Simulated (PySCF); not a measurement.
# wB97X-V/STO-3G run of SiH4 (SMILES [H][Si]([H])([H])[H])

What is the vertical ionisation energy of SiH4 at wB97X-V/STO-3G? 

The results are computed with PySCF 2.14.0.

13 further runs of the same task are left out: 1 that didn't finish, 12 set aside as unsound or not needed.

**Experimental background.**

All values here are for the gas-phase molecule and come from reference works, so they suit general comparison rather than fine tests. The Si–H bond length is given as 1.480 ± 0.005 Å [3], with 1.479 Å [1] and 1.481 Å [2] beside it.

The vibrational fundamentals include the symmetric stretch ν₁ (a₁) at 2187.0 cm⁻¹, the antisymmetric stretch ν₃ (t₂) at 2190.6 cm⁻¹ and the bend ν₄ (t₂) at 914.2 cm⁻¹ [7]. Anharmonicity puts the observed stretches roughly 80 cm⁻¹ below harmonic frequencies, far more than the gap between the two.

The standard enthalpy of formation of the gas is 34.3 kJ/mol [4]; another compilation gives 8.2 kcal/mol at 298.15 K [6], which is the same value within rounding. Relative to a static reaction energy from solid silicon and H₂, zero-point motion raises the enthalpy by about 20 kJ/mol, and thermal terms at room temperature lower it by about 10 kJ/mol.

The first ionisation energy is 11.00 ± 0.02 eV [10]. This corresponds to the adiabatic threshold; vertical ionisation lies more than 1 eV higher, because the cation distorts strongly from the tetrahedral shape.

For the Si 2p core level, Rydberg series limits in soft X-ray absorption lie at 107.2 eV (2p₃/₂) and 107.8 eV (2p₁/₂) [9]. The difference of 0.6 eV is the spin-orbit splitting. Photoelectron spectroscopy gives a Si 2p binding energy of 107.1 eV [12], slightly below both limits.

Gas-kinetic measurements give Arrhenius activation energies for hydrogen abstraction. For attack by CF₃ they are 4.9 kcal/mol with SiH₄ and 6.0 kcal/mol with SiD₄; for CH₃ they are 6.9 and 8.2 kcal/mol [8]. Deuteration thus raises the activation energy by 1.1 and 1.3 kcal/mol, in the direction expected from the lower zero-point energy of the Si–D bond. These are fitted rate parameters, not classical barrier heights.

The remaining values are less secure. The bend ν₂ (e) is listed at 974.6 cm⁻¹ [7], a little above the usual value of about 970 cm⁻¹. Stretching frequencies of 2180 cm⁻¹ (symmetric) and 2183 cm⁻¹ (antisymmetric) [1] are old and several cm⁻¹ too low. A formation enthalpy of 30.54 kJ/mol [5] is likewise an older figure, below the now usual 34 kJ/mol. The average dipole polarizability of 5.44 × 10⁻²⁴ cm³ [11] is unusually high, the usual value being about 4.8 × 10⁻²⁴ cm³.

Sources

[1] a printed reference work, on XH stretching frequencies of simple hydrides
[2] a printed reference work, on equilibrium geometries of small hydride molecules
[3] a printed reference work, on bond lengths and angles of inorganic molecules
[4] a printed reference work, on standard thermodynamic data of inorganic substances
[5] a printed reference work, on standard thermochemical data of inorganic and organic substances
[6] a printed reference work, on standard thermochemical properties of inorganic compounds
[7] a printed reference work, on vibrational frequencies of small polyatomic molecules
[8] a printed reference work, on gas-phase hydrogen abstraction by radicals from silanes
[9] a printed reference work, on synchrotron absorption and photoionization spectroscopy of molecules
[10] a printed reference work, on ionisation energies of gas-phase atoms and small molecules
[11] a printed reference work, on average electric dipole polarizabilities of molecules
[12] a printed reference work, on core-level binding energies from photoelectron spectroscopy

The runs below aren't set against these values.

## (1) The structure to begin with

SiH4: 5 atoms, total charge 0, spin state singlet. SMILES: `[H][Si]([H])([H])[H]`. Geometry: relaxed at GFN2-xTB.

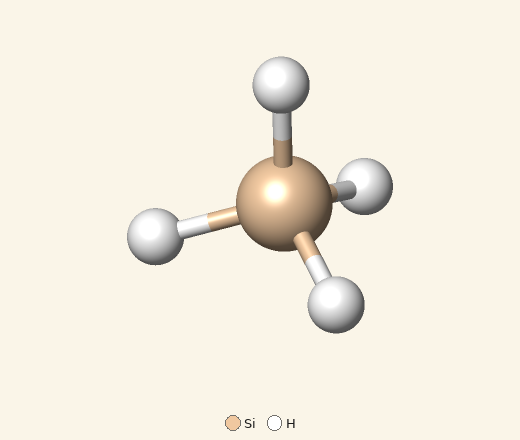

The structure, seen from a chosen angle (silicon light orange, hydrogen white).

## (2) The energy at wB97X-V/STO-3G

File job.py:

```python
from pyscf import gto, dft

mol = gto.M(
    atom='''
Si     0.000113    -0.000076     0.000170
H      0.021354    -0.036717     2.760663
H      2.595444     0.021278    -0.940630
H     -1.316345     2.261435    -0.880083
H     -1.300566    -2.245921    -0.940120
''',
    max_memory=1860,
    verbose=4,
    unit='bohr',
    basis='sto-3g',
)

mf = dft.RKS(mol, xc='wb97x-v')
mf.conv_tol = 1e-10
mf.grids.level = 5
mf.nlcgrids.level = 1
mf.kernel()
if not mf.converged:
    mf = mf.newton().run(mf.mo_coeff, mf.mo_occ)

e_final = mf.e_tot
print('E(%s) = %.9f' % ('WB97X-V', e_final))
```

The run is started by

```sh
OMP_NUM_THREADS=1 python job.py
```

Standard output:

```text
PySCF version 2.14.0

[INPUT] num. atoms = 5
[INPUT] num. electrons = 18
[INPUT] charge = 0
[INPUT] spin (= nelec alpha-beta = 2S) = 0
[INPUT] symmetry False subgroup None
[INPUT] Mole.unit = bohr
[INPUT] Symbol           X                Y                Z      unit          X                Y                Z       unit  Magmom
[INPUT]  1 Si     0.000059797025  -0.000040217468   0.000089960126 AA    0.000113000000  -0.000076000000   0.000170000000 Bohr   0.0
[INPUT]  2 H      0.011300050162  -0.019429799653   1.460879946630 AA    0.021354000000  -0.036717000000   2.760663000000 Bohr   0.0
[INPUT]  3 H      1.373449817019   0.011259832694  -0.497759959908 AA    2.595444000000   0.021278000000  -0.940630000000 Bohr   0.0
[INPUT]  4 H     -0.696579775708   1.196699865977  -0.465719867318 AA   -1.316345000000   2.261435000000  -0.880083000000 Bohr   0.0
[INPUT]  5 H     -0.688229888497  -1.188490210727  -0.497490079530 AA   -1.300566000000  -2.245921000000  -0.940120000000 Bohr   0.0

nuclear repulsion = 21.615748272515
number of shells = 9
number of NR pGTOs = 39
number of NR cGTOs = 13
basis = sto-3g
ecp = {}

******** <class 'pyscf.dft.rks.RKS'> ********
method = RKS
initial guess = minao
damping factor = 0
level_shift factor = 0
DIIS = <class 'pyscf.scf.diis.CDIIS'>
diis_start_cycle = 1
diis_space = 8
diis_damp = 0
SCF conv_tol = 1e-10
SCF conv_tol_grad = None
SCF max_cycles = 50
direct_scf = True
direct_scf_tol = 1e-13
XC library pyscf.dft.libxc version 7.0.0
    S. Lehtola, C. Steigemann, M. J.T. Oliveira, and M. A.L. Marques.,  SoftwareX 7, 1–5 (2018)
XC functionals = wb97x-v
    N. Mardirossian and M. Head-Gordon.,  Phys. Chem. Chem. Phys. 16, 9904-9924 (2014)
radial grids:
    Treutler-Ahlrichs [JCP 102, 346 (1995); DOI:10.1063/1.469408] (M4) radial grids

becke partition: Becke, JCP 88, 2547 (1988); DOI:10.1063/1.454033
pruning grids: <function nwchem_prune>
grids dens level: 5
symmetrized grids: False
atomic radii adjust function: <function treutler_atomic_radii_adjust>
** Following is NLC and NLC Grids **
NLC functional = wb97x-v
radial grids:
    Treutler-Ahlrichs [JCP 102, 346 (1995); DOI:10.1063/1.469408] (M4) radial grids

becke partition: Becke, JCP 88, 2547 (1988); DOI:10.1063/1.454033
pruning grids: <function nwchem_prune>
grids dens level: 1
symmetrized grids: False
atomic radii adjust function: <function treutler_atomic_radii_adjust>
small_rho_cutoff = 0
Set gradient conv threshold to 1e-05
Initial guess from minao.
tot grids = 137712
tot grids = 16304
init E= -287.965738301806
  HOMO = -0.375853896319509  LUMO = 0.318342985726227  gap/eV = 18.89006
cycle= 1 E= -288.471542800959  delta_E= -0.506  |g|= 0.0859  |ddm|= 2.03
  HOMO = -0.399165551325795  LUMO = 0.431746836581924  gap/eV = 22.61028
cycle= 2 E= -288.475247669911  delta_E= -0.0037  |g|= 0.0246  |ddm|= 0.193
  HOMO = -0.394014116260431  LUMO = 0.437847606164584  gap/eV = 22.63611
cycle= 3 E= -288.475452502951  delta_E= -0.000205  |g|= 0.00403  |ddm|= 0.0393
  HOMO = -0.394370116264742  LUMO = 0.438113815903498  gap/eV = 22.65304
cycle= 4 E= -288.475462910674  delta_E= -1.04e-05  |g|= 0.000237  |ddm|= 0.0106
  HOMO = -0.394414442160111  LUMO = 0.43809951533137  gap/eV = 22.65386
cycle= 5 E= -288.475462943583  delta_E= -3.29e-08  |g|= 1.6e-06  |ddm|= 0.000605
  HOMO = -0.394414196199976  LUMO = 0.438099828539941  gap/eV = 22.65386
cycle= 6 E= -288.475462943584  delta_E= -5.12e-13  |g|= 1.96e-08  |ddm|= 1.82e-06
  HOMO = -0.394414192844974  LUMO = 0.438099830175861  gap/eV = 22.65386
Extra cycle  E= -288.475462943584  delta_E= -2.84e-13  |g|= 2.37e-09  |ddm|= 1.95e-08
converged SCF energy = -288.475462943584
E(WB97X-V) = -288.475462944
```

It took 9 s on 1 thread of Arm Neoverse V1, shared host; peak memory 0.17 GiB.

## (3) The doublet cation, same level

File mol.xyz:

```xyz
5

Si     0.000060    -0.000040     0.000090
H      0.011300    -0.019430     1.460880
H      1.373450     0.011260    -0.497760
H     -0.696580     1.196700    -0.465720
H     -0.688230    -1.188490    -0.497490
```

File calc.py:

```python
from pyscf import gto, dft

mol = gto.Mole()
mol.atom = 'mol.xyz'
mol.max_memory = 1860
mol.charge = 1
mol.verbose = 3
mol.spin = 1
mol.basis = 'sto-3g'
mol.build()

myscf = dft.UKS(mol)
myscf.xc = 'wb97x-v'
myscf.nlcgrids.level = 1
myscf.conv_tol = 1e-10
myscf.grids.level = 5
myscf.kernel()
if not myscf.converged:
    myscf = myscf.newton().run(myscf.mo_coeff, myscf.mo_occ)

energy = myscf.e_tot
print('E = %.10f Eh' % energy)
```

The run is started by

```sh
OMP_NUM_THREADS=1 python calc.py
```

Standard output:

```text
converged SCF energy = -288.042131871445  <S^2> = 0.75559513  2S+1 = 2.0055873
E = -288.0421318714 Eh
```

Run time: 30 s. Hardware: 1 thread of Arm Neoverse V1, shared host; peak memory 0.18 GiB.

## (4) Results

At wB97X-V/STO-3G:

```
                                          quantity          value
                        singlet SiH4: total energy  -288.47546 Eh
                       singlet SiH4: dipole moment         0.00 D
                         singlet SiH4: HOMO energy      -10.73 eV
                         singlet SiH4: LUMO energy       11.92 eV
                       singlet SiH4: HOMO–LUMO gap       22.65 eV
                      doublet cation: total energy  -288.04213 Eh
doublet cation: HOMO energy (highest over α and β)      -18.84 eV
 doublet cation: LUMO energy (lowest over α and β)      -12.65 eV
                              doublet cation: ⟨S²⟩          0.756
vertical ionisation energy (to the doublet cation)      11.792 eV
```

**Reading.** The vertical ionisation energy comes to 11.79 eV (272 kcal/mol). −ε(HOMO) before ionisation, 10.73 eV, is 1.06 eV below this ionisation energy. In a minimal basis such a difference can be off by several eV, whatever the method. Mulliken charges (doublet cation) run from +0.02 on H3 to +0.69 on Si1.
